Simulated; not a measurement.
# HNO2 (nitrous acid): levels of theory compared

Wanted: a comparison of 6 runs (HF/STO-3G, B2PLYP/STO-3G, BHLYP/STO-3G, CAM-B3LYP/STO-3G, PBE0/STO-3G, CCSDT/STO-3G) of HNO2 (nitrous acid). 

Program for the calculation: unnamed code.

54 further runs of the same task are left out: 1 that didn't finish, 53 set aside as unsound or not needed.

**Experimental background.**

Nitrous acid has planar trans and cis conformers, which need separate calculations. For the ideal gas at 0 K, a reference work gives formation enthalpies from the elements of $-17.37 \pm 0.32$ kcal/mol (trans) and $-16.85 \pm 0.32$ kcal/mol (cis) [1]. Another compilation gives $-78.66$ and $-76.57$ kJ/mol, respectively, for the gas [2]; these fit room temperature rather than 0 K, since the thermal shift makes the formation enthalpy more negative by roughly 6 kJ/mol. Both place trans lower, by $0.52$ kcal/mol [1] and $2.09$ kJ/mol [2]. Zero-point energy makes the 0 K formation enthalpies less negative than static reaction energies, by roughly 5 kcal/mol. The total dipole moment of the gas-phase cis conformer is compiled as $1.423$ D [4].

Infrared spectra were taken at 11 K in solid argon, on material sublimed from electron-irradiated ice and redeposited with the argon; both conformers were identified by comparison with literature band positions [3]. The trans lines include the O–H stretch at $3568.4$ cm$^{-1}$, the N=O stretch at $1688.1$ cm$^{-1}$ and, as the lower member of a close pair, the N–O–H bend at $1263.8$ cm$^{-1}$ [3]. For cis, the N=O stretch lies at $1632.8$ cm$^{-1}$ and the N–O stretch at $850.2$ cm$^{-1}$ [3]. These are anharmonic fundamentals of a molecule held in a matrix. A harmonic calculation should place the O–H stretch higher, by roughly 200 cm$^{-1}$, mostly through anharmonicity, with a smaller contribution from the lowering of this mode by argon.

Sources

[1] a printed reference work, on enthalpies of formation of small gas molecules
[2] a printed reference work, on thermochemical data and chemical exergy of inorganic compounds
[3] "VIZSLA -- Versatile Ice Zigzag Sublimation Setup for Laboratory Astrochemistry" (2021, arXiv:2107.00445)
[4] a printed reference work, on electric dipole moments of small molecules

This is context; the session makes no direct comparison.

## (1) The system as given

The species is HNO2 (4 atoms), meant as a singlet with charge 0. As SMILES, `O=NO`. The O3–N2 distance was set to 2.785 Å, away from the relaxed value. At this shape a bond of the SMILES string is far longer than usual.

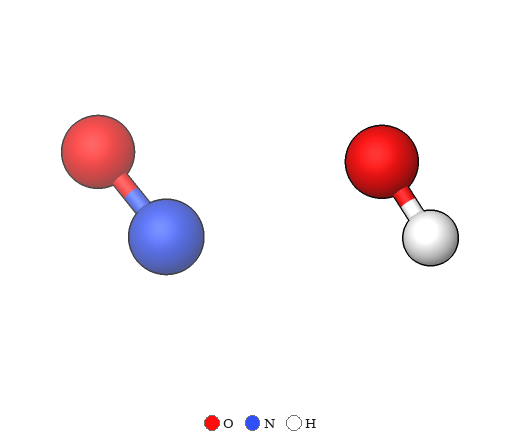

Viewed from a chosen angle; oxygen red, nitrogen blue, hydrogen white.

## (2) A single-point energy at HF/STO-3G (run 1)

File in.yaml:

```yaml
crystal:
  periodic: [false, false, false]
  atoms:
    - {symbol: O, position_ang: [1.101285, -0.781646, 2.363957]}
    - {symbol: N, position_ang: [0.995895, -1.238756, 1.279927]}
    - {symbol: O, position_ang: [-0.357270, 0.415910, -0.505360]}
    - {symbol: H, position_ang: [-0.386730, -0.050180, -1.353230]}
basis:
  gaussian:
    orbitals: STO-3G
hamiltonian:
  xc: hf
accuracy: high
```

Launch:

```
$ dft run in.yaml --threads 1 --pin off --max-ram 2610MiB --events-out events.jsonl --progress --plain --runs-dir runs
```

What it wrote:

```text
Warning: RAYON_NUM_THREADS=1 ignored (pool sized by the plan → 1); use --threads N
Functional definition: HF
  name "HF"
  exchange = exact_x
  correlation = 0
255 factors; integrals over basis functions are off by at most 2.3e-8 eV
mean field evaluation 1: about -5478.1800 eV, gradient 2.9e1 eV
mean field evaluation 2: about -5478.1987 eV, gradient 2.9e1 eV
mean field evaluation 4: about -5479.7081 eV, gradient 2.2e1 eV
mean field evaluation 8: about -5481.0168 eV, gradient 1.6e1 eV
mean field evaluation 16: about -5486.9071 eV, gradient 1.1e-5 eV
mean field evaluation 32: about -5486.4746 eV, gradient 8.3e0 eV
mean field evaluation 64: about -5486.4577 eV, gradient 5.1e0 eV
mean field evaluation 96: about -5484.0327 eV, gradient 1.9e1 eV
mean field -5486.90708302 eV, -201.6401161417 hartree, gradient 2.0e-8 eV, S^2 0.000000; 1 other end points of the search recorded, 0 dependent functions left out
reference -5486.90708302 eV, -201.6401161417 hartree; 12, 12 occupied and 4, 4 virtual orbitals, 255 factors
Total energy: -5486.90708302 eV, -201.6401161417 hartree
```

It took 0.08 s on 1 thread of Intel Xeon Platinum 8559C (Emerald Rapids), shared host.

## (3) A single-point energy at B2PLYP/STO-3G (run 2)

File molecule.yaml:

```yaml
crystal:
  periodic: [false, false, false]
  atoms:
    - {symbol: O, position_ang: [1.101285, -0.781646, 2.363957]}
    - {symbol: "N", position_ang: [0.995895, -1.238756, 1.279927]}
    - {symbol: O, position_ang: [-0.357270, 0.415910, -0.505360]}
    - {symbol: H, position_ang: [-0.386730, -0.050180, -1.353230]}
basis:
  gaussian: {orbitals: STO-3G}
accuracy: high
hamiltonian: {xc: {name: B2PLYP}}
correlation: {frozen_orbitals: {H: 0, "N": 1, O: 1}}
total_charge: 0
```

Launch:

```
$ dft run molecule.yaml --threads 1 --pin off --max-ram 2610MiB --events-out events.jsonl --progress --plain --runs-dir runs
```

What it wrote, shortened:

```text
Warning: RAYON_NUM_THREADS=1 ignored (pool sized by the plan → 1); use --threads N
Functional definition: B2PLYP
  name "B2PLYP"
[...]
255 factors; integrals over basis functions are off by at most 2.3e-8 eV
[...]
mean field -5506.38213176 eV, -202.3558109821 hartree, gradient 1.3e-8 eV, S^2 0.000000; 4 other end points of the search recorded, 0 dependent functions left out; unrestricted orbitals would lower it
3 core orbitals not correlated: weight in the atoms' cores, before any rotation towards them, 1.000 or more for the frozen orbitals, at most 0.000 for the correlated occupied ones
reference -5506.38214617 eV, -202.3558115119 hartree; 9, 9 occupied and 4, 4 virtual orbitals, 255 factors
second order -15.40440608 eV of doubles, -0.00000000 eV of singles
Total energy: -5510.54133581 eV, -202.5086589120 hartree
```

It took 0.88 s on 1 thread of Intel Xeon Platinum 8559C (Emerald Rapids), shared host; peak memory 0.11 GiB.

## (4) A single-point energy at BHLYP/STO-3G (run 3)

File molecule.yaml:

```yaml
crystal:
  periodic: [false, false, false]
  atoms:
    - symbol: O
      position_ang: [1.101285, -0.781646, 2.363957]
    - symbol: N
      position_ang: [0.995895, -1.238756, 1.279927]
    - symbol: O
      position_ang: [-0.357270, 0.415910, -0.505360]
    - symbol: H
      position_ang: [-0.386730, -0.050180, -1.353230]
basis:
  gaussian: {orbitals: STO-3G}
hamiltonian: {xc: {name: BHLYP}}
accuracy: high
```

Launch:

```
$ dft run molecule.yaml --threads 1 --pin off --max-ram 2610MiB --events-out events.jsonl --progress --plain --runs-dir runs
```

What it wrote:

```text
Warning: RAYON_NUM_THREADS=1 ignored (pool sized by the plan → 1); use --threads N
Functional definition: BHLYP
  name "BHLYP"
  parameter a = 0.5
  exchange = (1 - a)*b88_x + a*exact_x
  correlation = lyp_c
255 factors; integrals over basis functions are off by at most 2.3e-8 eV
mean field evaluation 1: about -5501.9073 eV, gradient 2.8e1 eV
mean field evaluation 2: about -5377.2099 eV, gradient 7.8e1 eV
mean field evaluation 4: about -5504.5269 eV, gradient 2.0e1 eV
mean field evaluation 8: about -5505.2676 eV, gradient 2.0e1 eV
mean field evaluation 16: about -5512.7001 eV, gradient 4.7e-8 eV
mean field evaluation 32: about -5507.3873 eV, gradient 3.4e1 eV
mean field -5512.70008303 eV, -202.5879914091 hartree, gradient 2.0e-8 eV, S^2 0.000000; 4 other end points of the search recorded, 0 dependent functions left out
reference -5512.70009841 eV, -202.5879919742 hartree; 12, 12 occupied and 4, 4 virtual orbitals, 255 factors
Total energy: -5512.70009841 eV, -202.5879919742 hartree
```

Run time: 0.64 s. Hardware: 1 thread of Intel Xeon Platinum 8559C (Emerald Rapids), shared host.

Runs 4 to 5 aren't shown in full; the table further down has their settings and results.

## (5) A single-point energy at CCSDT/STO-3G (run 6)

File input.yaml:

```yaml
crystal:
  periodic: [false, false, false]
  atoms:
    - {symbol: O, position_ang: [1.101285, -0.781646, 2.363957]}
    - {symbol: N, position_ang: [0.995895, -1.238756, 1.279927]}
    - {symbol: O, position_ang: [-0.357270, 0.415910, -0.505360]}
    - {symbol: H, position_ang: [-0.386730, -0.050180, -1.353230]}
basis:
  gaussian: {orbitals: STO-3G}
correlation: {method: ccsdt, frozen_orbitals: {H: 0, "N": 1, O: 1}}
accuracy: high
scf: {omitted_lower_state_checks: [cluster_reference, increment]}
```

Launch:

```
$ dft run input.yaml --threads 1 --pin off --max-ram 2610MiB --events-out events.jsonl --progress --plain --runs-dir runs
```

What it wrote:

```text
Warning: RAYON_NUM_THREADS=1 ignored (pool sized by the plan → 1); use --threads N
[... 15 lines left out ...]
3 core orbitals not correlated: weight in the atoms' cores, before any rotation towards them, 1.000 or more for the frozen orbitals, at most 0.000 for the correlated occupied ones
[... 113 lines left out ...]
WARN: these amplitudes may be one of several solutions (largest doubles amplitude 0.89, level shift 16.81 eV)
Total energy: -5498.24534663 eV, -202.0567896441 hartree
Checks for a lower state left out: cluster_reference, increment
```

Wall time 0.54 s (1 thread of Intel Xeon Platinum 8559C (Emerald Rapids), shared host).

## (6) All runs side by side

```csv
run,level,frozen core orbitals,energy (Eh),wall time
1,HF/STO-3G,–,-201.640116,0.08 s
2,B2PLYP/STO-3G,3,-202.508659,0.88 s
3,BHLYP/STO-3G,–,-202.587992,0.64 s
4,CAM-B3LYP/STO-3G,–,-202.605215,0.74 s
5,PBE0/STO-3G,–,-202.532146,0.6 s
6,CCSDT/STO-3G,3,-202.056790,0.54 s
```

## (7) Results

```
                                          quantity          value
                               run 6: total energy  -202.05679 Eh
run 6: correlation energy (3 core orbitals frozen)     -416.7 mEh
                              run 6: T1 diagnostic          0.028
```

What this shows: Totals of different functionals can't be ranked against each other. In runs 2, 6 the log says that unrestricted orbitals would lower the reference, so the values rest on an unstable closed-shell determinant (other closed-shell runs at this shape may share the fault). In runs 1, 2, 3, 4, 5, 6 the basis is minimal, so the values are rough. In runs 1, 2, 3, 4, 5 a closed-shell determinant meets a far-stretched bond, which it describes badly. All runs together took 3.5 s, the longest 0.88 s.
